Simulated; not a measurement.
# C3H4 (SMILES C=C=C) at BHLYP/def2-TZVP

Aim: the vertical ionisation energy of C3H4 at BHLYP/def2-TZVP, from 2 runs. 

Program for the calculation: unnamed code.

19 further runs of the same task are left out: 19 set aside as unsound or not needed.

**What is known from experiment.**

**Q: What is the geometry of the gas-phase molecule?**
A: Electron diffraction combined with infrared data gives equilibrium lengths of 1.3082 ± 0.001 Å for C=C and 1.076 ± 0.003 Å for C–H, with an equilibrium H–C–H angle of 118.2 ± 0.5° [2]. The thermally averaged r_g lengths at room temperature are 1.3129 ± 0.0009 Å and 1.102 ± 0.002 Å [2]. An optimised structure belongs beside the equilibrium set, since vibrational averaging lengthens C–H by 0.026 Å. The zero-point average angle, 118.3 ± 0.3° [2], agrees with the equilibrium one.

**Q: How much energy removes one electron?**
A: A reference work gives an adiabatic ionisation energy of 9.65 eV [4], slightly below the usual value of roughly 9.7 eV.

**Q: What is known of double ionisation?**
A: Electron-pair coincidence spectra of an effusive gas beam, taken with 40.8 and 100 eV photons, place the vertical energy of the first band at about 28.5 eV [3]. With the help of calculations, a substructure at 27.7 eV is assigned to the lowest triplet state of the dication, one at 28.6 eV to the lowest singlet and one at 29.5 eV to the second singlet [3]. Earlier charge-exchange experiments, quoted in the same paper, gave 28.2 ± 0.3 eV for the expected triplet ground state [3]. That agrees with the band as a whole but lies 0.5 eV above the substructure assigned to the triplet.

**Q: Where does triple ionisation begin?**
A: With 100 eV photons, the valence signal rises without structure from a possible onset near 50 eV, uncertain by almost 2 eV [3]. This is a threshold estimate, not a vertical energy.

**Q: Which thermochemical values are available?**
A: Reference works give a formation enthalpy of 191.3 kJ/mol for the ideal gas at 298 K [1] and a gas-phase proton affinity of 186.3 kcal/mol [5]. The latter belongs to an older scale, and later evaluations are about 1 kcal/mol lower.

Sources

[1] a printed reference work, on hydrocarbon photochemistry in outer planet atmospheres
[2] a printed reference work, on gas-phase structures of small organic molecules
[3] "Single photon double and triple ionisation of allene" (2021, arXiv:2108.12671)
[4] a printed reference work, on ionization energies and electron affinities of organic molecules
[5] a printed reference work, on ion-molecule reactions and isomeric ion reactivity

The runs below aren't set against these values.

## 1. The molecule

The species is C3H4 (7 atoms), meant as a singlet with charge 0. As SMILES, `C=C=C`. The shape is that of a PBE0-D4/def2-TZVP optimisation.

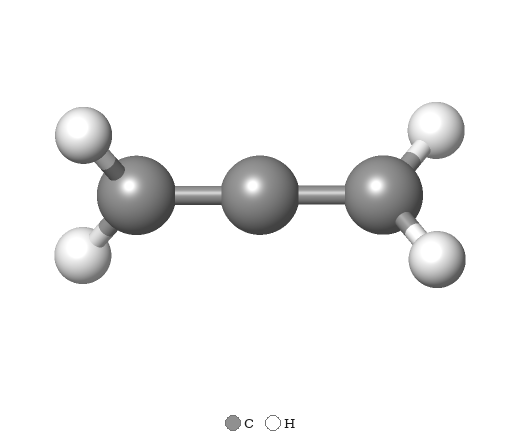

The structure, seen from a chosen angle (carbon grey, hydrogen white).

## 2. The energy at BHLYP/def2-TZVP

File run.yaml:

```yaml
crystal:
  periodic: [false, false, false]
  atoms:
    - symbol: C
      position_ang: [-1.043070, 0.330920, -0.700490]
    - symbol: C
      position_ang: [-0.000000, -0.000000, 0.000000]
    - symbol: C
      position_ang: [1.043060, -0.330920, 0.700500]
    - symbol: H
      position_ang: [-1.944480, -0.272700, -0.684250]
    - symbol: H
      position_ang: [-1.042610, 1.220370, -1.321810]
    - symbol: H
      position_ang: [1.814830, -0.972860, 0.288850]
    - symbol: H
      position_ang: [1.172270, 0.025170, 1.717200]
basis:
  gaussian:
    orbitals: def2-TZVP
accuracy: high
output:
  orbitals: {seedname: orbitals}
hamiltonian:
  xc: {name: BHLYP}
```

Command:

```console
dft run run.yaml --threads 1 --pin off --max-ram 3480MiB --events-out events.jsonl --progress --plain --runs-dir runs
```

The log of the run:

```text
Warning: RAYON_NUM_THREADS=1 ignored (pool sized by the plan → 1); use --threads N
Functional definition: BHLYP
  name "BHLYP"
  parameter a = 0.5
  exchange = (1 - a)*b88_x + a*exact_x
  correlation = lyp_c
2056 factors; integrals over basis functions are off by at most 3.6e-9 eV
mean field evaluation 1: about -3169.5706 eV, gradient 4.0e1 eV
mean field evaluation 2: about -3171.4942 eV, gradient 2.8e1 eV
mean field evaluation 4: about -3173.4844 eV, gradient 1.9e0 eV
mean field evaluation 8: about -3173.4946 eV, gradient 3.2e-2 eV
mean field evaluation 16: about -3173.4946 eV, gradient 4.9e-7 eV
mean field -3173.49456812 eV, -116.6237743065 hartree, gradient 2.1e-8 eV, S^2 0.000000; 0 other end points of the search recorded, 0 dependent functions left out
reference -3173.49459382 eV, -116.6237752510 hartree; 11, 11 occupied and 106, 106 virtual orbitals, 2056 factors
Total energy: -3173.49459382 eV, -116.6237752510 hartree
```

Wall time 2.4 s (1 thread of AMD EPYC 9B45 (Zen 5), shared host); peak memory 0.33 GiB.

## 3. The doublet cation at the same level

File input.yaml:

```yaml
crystal:
  periodic: [false, false, false]
  atoms:
    - {symbol: C, position_ang: [-1.043070, 0.330920, -0.700490]}
    - {symbol: C, position_ang: [-0.000000, -0.000000, 0.000000]}
    - {symbol: C, position_ang: [1.043060, -0.330920, 0.700500]}
    - {symbol: H, position_ang: [-1.944480, -0.272700, -0.684250]}
    - {symbol: H, position_ang: [-1.042610, 1.220370, -1.321810]}
    - {symbol: H, position_ang: [1.814830, -0.972860, 0.288850]}
    - {symbol: H, position_ang: [1.172270, 0.025170, 1.717200]}
basis:
  gaussian: {orbitals: def2-TZVP}
accuracy: high
magnetization: {spin_polarized: true, initial_magnetization: 1}
hamiltonian: {xc: {name: BHLYP}}
total_charge: 1
output: {orbitals: {seedname: orbitals}}
```

Command:

```console
dft run input.yaml --threads 1 --pin off --max-ram 3480MiB --events-out events.jsonl --progress --plain --runs-dir runs
```

The log of the run:

```text
Warning: RAYON_NUM_THREADS=1 ignored (pool sized by the plan → 1); use --threads N
[... 5 set-up lines as earlier in the session ...]
2056 factors; integrals over basis functions are off by at most 3.6e-9 eV
mean field evaluation 1: about -3158.1973 eV, gradient 3.3e1 eV
mean field evaluation 2: about -3161.3770 eV, gradient 2.1e1 eV
mean field evaluation 4: about -3163.4996 eV, gradient 1.3e0 eV
mean field evaluation 8: about -3163.5977 eV, gradient 1.0e-1 eV
mean field evaluation 16: about -3163.5983 eV, gradient 4.2e-2 eV
mean field evaluation 32: about -3163.6074 eV, gradient 2.5e-8 eV
mean field -3163.60736390 eV, -116.2604262532 hartree, gradient 2.5e-8 eV, S^2 0.753907; 2 other end points of the search recorded, 0 dependent functions left out
reference -3163.60738810 eV, -116.2604271426 hartree; 11, 10 occupied and 106, 107 virtual orbitals, 2056 factors
Total energy: -3163.60738810 eV, -116.2604271426 hartree
```

Run time: 9.3 s. Hardware: 1 thread of AMD EPYC 9B45 (Zen 5), shared host; peak memory 0.43 GiB.

## 4. Summary of results

Level: BHLYP/def2-TZVP.

```
                                          quantity          value
                        singlet C3H4: total energy  -116.62378 Eh
                         singlet C3H4: HOMO energy       -8.76 eV
                         singlet C3H4: LUMO energy        1.42 eV
                       singlet C3H4: HOMO–LUMO gap       10.18 eV
                      doublet cation: total energy  -116.26043 Eh
doublet cation: HOMO energy (highest over α and β)      -15.92 eV
 doublet cation: LUMO energy (lowest over α and β)      -11.07 eV
                              doublet cation: ⟨S²⟩          0.754
vertical ionisation energy (to the doublet cation)       9.887 eV
```

The vertical ionisation energy comes to 9.89 eV (228 kcal/mol). The negative HOMO energy of the first species, 8.76 eV, lies 1.13 eV below that difference.
